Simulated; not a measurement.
# GaCl: a spread of methods and bases

How do the results and run time of GaCl respond when the settings are drawn wide?

Computed with an electronic-structure code, Gaussian basis. Level: the settings change from run to run.

**What is known from experiment.**

Q: How long is the bond?
A: Electronic spectroscopy of the gaseous diatomic gives an equilibrium length r_e of 2.2017 Å for ⁶⁹Ga³⁵Cl in its ¹Σ ground state, as compiled in a reference work [1].

Q: What is the vibrational frequency?
A: The compiled harmonic wavenumber ω_e is 365.3 cm⁻¹ for the same isotopologue and state, also from electronic spectroscopy [1]. It is the harmonic constant, not the observed fundamental.

Q: How strong is the bond?
A: The compiled dissociation energy D₀ of ⁶⁹Ga³⁵Cl is 475 kJ/mol [1]. An older compilation gives 4.9 eV [2], which is the same within rounding. A well depth calculated without spin-orbit coupling should lie above D₀ by roughly 12 kJ/mol, about 2 from zero-point energy and 10 from the spin-orbit lowering of the separated atoms.

Q: Where does the molecule absorb in the ultraviolet?
A: Molecular absorption spectrometry of the gas uses a band at 248.2 nm [2].

Q: What are the nuclear quadrupole couplings?
A: For gallium, a compiled microwave value of e²Qq is −84.7 MHz [3]; a second compilation lists the same magnitude, without the sign, for ⁶⁹Ga [4]. It is an old value and outdated: later work gives a larger magnitude, roughly 92 MHz. For chlorine, the compiled microwave value is −20 MHz [3], also old and doubtful, since later work gives a smaller magnitude.

Sources

[1] a printed reference work, on Group 13 diatomic hydrides and halides
[2] a printed reference work, on molecular absorption spectrometry of diatomic metal halides
[3] a printed reference work, on nuclear quadrupole coupling in group III compounds
[4] a printed reference work, on nuclear quadrupole resonance data for metal compounds

The runs below aren't set against these values.

### 1 The relaxed structure

The structure was relaxed beforehand with PBE0-D4 in a triple-zeta def2 set.

SMILES `[Cl][Ga]`, 2 atoms, charge 0, spin multiplicity 1.

Atoms are counted from 1 here; the program's logs count them from 0.

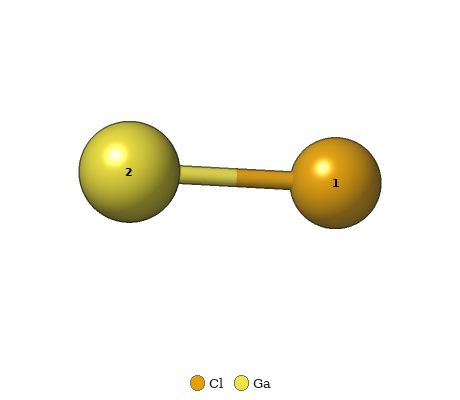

The geometry (chlorine amber, gallium yellow); atoms are numbered from 1 in the order of the file.

### 2 wB97X-V/cc-pVDZ

Contents of in.yaml:

```yaml
crystal:
  periodic: [false, false, false]
  atoms:
    - {symbol: Cl, position_ang: [-0.000000, 0.000000, -0.023509]}
    - {symbol: Ga, position_ang: [0.000000, -0.000000, 2.192109]}
basis:
  gaussian: {orbitals: cc-pVDZ}
hamiltonian: {xc: {name: wB97X-V}}
output: {forces: true}
```

Launch:

```bash
$ dft run in.yaml --threads 2 --pin off --events-out ev --progress --plain --max-ram 32768MiB --backend cpu
```

What it wrote:

```text
Functional definition: wB97X-V
  name "wB97X-V"
  cite "Mardirossian & Head-Gordon, Phys. Chem. Chem. Phys. 16, 9904 (2014) doi:10.1039/C3CP54374A"
  cite "Becke, J. Chem. Phys. 107, 8554 (1997) doi:10.1063/1.475007"
  cite "Vydrov & Van Voorhis, J. Chem. Phys. 133, 244103 (2010) doi:10.1063/1.3521275"
  parameter omega = 0.3/bohr
  parameter cx = 0.167
  parameter cx1 = 0.603
  parameter cx2 = 1.194
  parameter css0 = 0.556
  parameter css1 = -0.257
  parameter cos0 = 1.219
  parameter cos1 = -1.850
  parameter b = 6.0
  parameter c = 0.01
  exchange = spin_sum(e_x_unif_sr(omega)*poly(b97_u_x, 1 - cx, cx1, cx2)) + cx*exact_x_sr(omega) + exact_x_lr(omega)
  correlation = spin_sum(e_c_pw_same_spin*poly(b97_u_same, css0, css1))
      + integral(e_c_pw_opposite_spin*poly(b97_u_opposite, cos0, cos1)) + vv10(b, c)
518 factors; integrals over basis functions are off by at most 4.5e-4 eV
124 factors; integrals over basis functions are off by at most 2.6e-5 eV
mean field evaluation 1: about -64893.7816 eV, gradient 1.6e1 eV
mean field evaluation 2: about -64894.3491 eV, gradient 1.3e1 eV
mean field evaluation 4: about -64894.7880 eV, gradient 1.1e-1 eV
mean field evaluation 8: about -64894.8002 eV, gradient 3.5e-3 eV
mean field -64894.80015514 eV, -2384.8399184259 hartree, gradient 1.2e-5 eV, S^2 0.000000; 0 other end points of the search recorded, 0 dependent functions left out
the calculation of the forces begins
reference -64894.80015386 eV, -2384.8399183791 hartree; 24, 24 occupied and 21, 21 virtual orbitals, 518 factors
Total energy: -64894.80015386 eV, -2384.8399183791 hartree
Atom 0 at    -0.000000     0.000000    -0.023509 Å, force    -0.000000     0.000000    -0.151990 eV/Å
Atom 1 at     0.000000    -0.000000     2.192109 Å, force     0.000000    -0.000000     0.151990 eV/Å
Dipole moment:     0.000000    -0.000000     0.499695 e Å
```

It took 2.3 s on 2 threads of AMD EPYC 7R13, shared host.

Largest force 0.152 eV/Å, dipole 2.40 D.

### 3 PBE-QIDH/x2c-TZVPPall

Set apart from the defaults: charge -1, multiplicity 2.

in.yaml, as its differences from that of step 2:

```diff
@@ -6,4 +6,6 @@
 basis:
-  gaussian: {orbitals: cc-pVDZ}
-hamiltonian: {xc: {name: wB97X-V}}
+  gaussian: {orbitals: x2c-TZVPPall}
+total_charge: -1
+magnetization: {spin_polarized: true, initial_magnetization: 1}
+hamiltonian: {xc: {name: PBE-QIDH}}
 output: {forces: true}
```

The command is unchanged.

What it wrote:

```text
Functional definition: PBE-QIDH
  name "PBE-QIDH"
  cite "Brémond, Sancho-García, Pérez-Jiménez & Adamo, J. Chem. Phys. 141, 031101 (2014) doi:10.1063/1.4890314"
  cite "Perdew, Burke & Ernzerhof, Phys. Rev. Lett. 77, 3865 (1996) doi:10.1103/PhysRevLett.77.3865"
  parameter a = 3^(-1/3)
  parameter c = 1/3
  exchange = (1 - a)*pbe_x + a*exact_x
  correlation = (1 - c)*pbe_c + c*(mp2_os + mp2_ss)
577 factors; integrals over basis functions are off by at most 1.2e-3 eV
mean field evaluation 1: about -65429.7504 eV, gradient 1.3e1 eV
mean field evaluation 2: about -65429.7986 eV, gradient 1.3e1 eV
mean field evaluation 4: about -65430.8108 eV, gradient 1.2e0 eV
mean field evaluation 8: about -65430.8312 eV, gradient 7.0e-2 eV
mean field evaluation 16: about -65430.8313 eV, gradient 3.9e-4 eV
mean field -65430.83131528 eV, -2404.5387002261 hartree, gradient 7.0e-6 eV, S^2 0.760846; 0 other end points of the search recorded, 0 dependent functions left out
14 core orbitals not correlated: weight in the atoms' cores, before any rotation towards them, 1.000 or more for the frozen orbitals, at most 0.000 for the correlated occupied ones
reference -65430.83132363 eV, -2404.5387005329 hartree; 11, 10 occupied and 65, 66 virtual orbitals, 577 factors
second order -12.50659279 eV of doubles, -0.00000000 eV of singles
the calculation of the forces begins
Total energy: -65435.00018789 eV, -2404.6919034687 hartree
Relativity: scalar
Atom 0 at    -0.000000     0.000000    -0.023509 Å, force     0.000000    -0.000000    -1.409284 eV/Å
Atom 1 at     0.000000    -0.000000     2.192109 Å, force     0.000000    -0.000000     1.409284 eV/Å
Dipole moment:    -0.000000    -0.000000    -0.081542 e Å
```

Run time: 6.5 s. Hardware: 2 threads of AMD EPYC 7R13, shared host.

Largest force 1.409 eV/Å, ⟨S²⟩ 0.761.

### 4 rPW86-PBE/cc-pVTZ-DK

Options: charge +1, multiplicity 2, restricted open-shell orbitals, finite nuclei, D4 dispersion.

Contents of in.yaml:

```yaml
crystal:
  periodic: [false, false, false]
  atoms:
    - {symbol: Cl, position_ang: [-0.000000, 0.000000, -0.023509]}
    - {symbol: Ga, position_ang: [0.000000, -0.000000, 2.192109]}
basis:
  gaussian: {orbitals: cc-pVTZ-DK, nuclear_model: gaussian}
total_charge: 1
magnetization: {spin_polarized: false, initial_magnetization: 1}
hamiltonian: {xc: {name: rPW86-PBE}, dispersion: d4}
output: {forces: true}
```

Same command.

What it wrote:

```text
Functional definition: rPW86-PBE
  name "rPW86-PBE"
  cite "Murray, Lee & Langreth, J. Chem. Theory Comput. 5, 2754 (2009) doi:10.1021/ct900365q"
  cite "Perdew, Burke & Ernzerhof, Phys. Rev. Lett. 77, 3865 (1996) doi:10.1103/PhysRevLett.77.3865"
  parent pbe
  exchange = rpw86_x
  correlation = pbe_c
648 factors; their error is unknown
mean field evaluation 1: about -65473.4895 eV, gradient 5.8e1 eV
mean field evaluation 2: about -65320.2753 eV, gradient 1.6e2 eV
mean field evaluation 4: about -65477.9182 eV, gradient 3.3e1 eV
mean field evaluation 8: about -65483.7653 eV, gradient 2.7e-1 eV
mean field evaluation 16: about -65473.4748 eV, gradient 5.8e1 eV
mean field evaluation 32: about -65482.6233 eV, gradient 1.9e0 eV
mean field evaluation 64: about -65470.8480 eV, gradient 2.0e1 eV
mean field -65483.75115550 eV, -2406.4834684837 hartree, gradient 2.1e-5 eV, S^2 0.750000; 4 other end points of the search recorded, 0 dependent functions left out
the calculation of the forces begins
reference -65483.75124416 eV, -2406.4834717419 hartree; 24, 23 occupied and 53, 54 virtual orbitals, 648 factors
Total energy: -65483.79382896 eV, -2406.4850367045 hartree
Relativity: scalar
Atom 0 at    -0.000000     0.000000    -0.023509 Å, force     0.000000    -0.000000     0.524917 eV/Å
Atom 1 at     0.000000    -0.000000     2.192109 Å, force    -0.000000     0.000000    -0.524917 eV/Å
Dipole moment:    -0.000000    -0.000000     0.594212 e Å
```

It took 9 s on 2 threads of AMD EPYC 7R13, shared host.

Largest force 0.525 eV/Å.

### 5 wB97M-V/def2-TZVPP

Set apart from the defaults: density fitting with cc-pVTZ-jkfit, relativity set to none.

Contents of in.yaml:

```yaml
crystal:
  periodic: [false, false, false]
  atoms:
    - {symbol: Cl, position_ang: [-0.000000, 0.000000, -0.023509]}
    - {symbol: Ga, position_ang: [0.000000, -0.000000, 2.192109]}
basis:
  gaussian: {orbitals: def2-TZVPP, fitting: {mean_field: cc-pVTZ-jkfit}}
hamiltonian: {xc: {name: wB97M-V}, pseudopotentials: {relativity: none}}
output: {forces: true}
```

Launched as before.

What it wrote:

```text
Functional definition: wB97M-V
  name "wB97M-V"
  cite "Mardirossian & Head-Gordon, J. Chem. Phys. 144, 214110 (2016) doi:10.1063/1.4952647"
  cite "Becke, J. Chem. Phys. 107, 8554 (1997) doi:10.1063/1.475007"
  cite "Vydrov & Van Voorhis, J. Chem. Phys. 133, 244103 (2010) doi:10.1063/1.3521275"
  # Of w^i u^j: cxij and so on, Table III.
  parameter omega = 0.3/bohr
  parameter cx = 0.15
  parameter cx01 = 1.007
  parameter cx10 = 0.259
  parameter css00 = 0.443
  parameter css04 = -1.437
  parameter css10 = -4.535
  parameter css20 = -3.390
  parameter css43 = 4.278
  parameter cos00 = 1.000
  parameter cos10 = 1.358
  parameter cos20 = 2.924
  parameter cos21 = -8.812
  parameter cos60 = -1.390
  parameter cos61 = 9.142
  parameter b = 6.0
  parameter c = 0.01
  gx(w, u) = 1 - cx + cx01*u + cx10*w
  gss(w, u) = css00 + css04*u^4 + css10*w + css20*w^2 + css43*w^4*u^3
  gos(w, u) = cos00 + cos10*w + (cos20 + cos21*u)*w^2 + (cos60 + cos61*u)*w^6
  exchange = spin_sum(e_x_unif_sr(omega)*gx(b97_w, b97_u_x)) + cx*exact_x_sr(omega) + exact_x_lr(omega)
  correlation = spin_sum(e_c_pw_mod_same_spin*gss(b97_w, b97_u_same))
      + integral(e_c_pw_mod_opposite_spin*gos(b97_w_opposite, b97_u_opposite)) + vv10(b, c)
328 factors; integrals over basis functions are off by at most 1.4e0 eV
328 factors; integrals over basis functions are off by at most 1.6e-4 eV
mean field evaluation 1: about -64898.3178 eV, gradient 2.1e1 eV
mean field evaluation 2: about -64898.7155 eV, gradient 2.3e1 eV
mean field evaluation 4: about -64899.4316 eV, gradient 8.2e-1 eV
mean field evaluation 8: about -64899.4368 eV, gradient 1.2e-2 eV
mean field -64899.43679596 eV, -2385.0103118333 hartree, gradient 1.7e-5 eV, S^2 0.000000; 0 other end points of the search recorded, 0 dependent functions left out
the calculation of the forces begins
reference -64899.43682731 eV, -2385.0103129854 hartree; 24, 24 occupied and 66, 66 virtual orbitals, 328 factors
Total energy: -64899.43682731 eV, -2385.0103129854 hartree
Atom 0 at    -0.000000     0.000000    -0.023509 Å, force    -0.000000    -0.000000     0.001189 eV/Å
Atom 1 at     0.000000    -0.000000     2.192109 Å, force    -0.000000     0.000000    -0.001189 eV/Å
Dipole moment:    -0.000000     0.000000     0.505058 e Å
```

Wall time 2.5 s (2 threads of AMD EPYC 7R13, shared host).

Largest force 0.001 eV/Å, dipole 2.43 D.

(Part 1 of 2 ends here.)
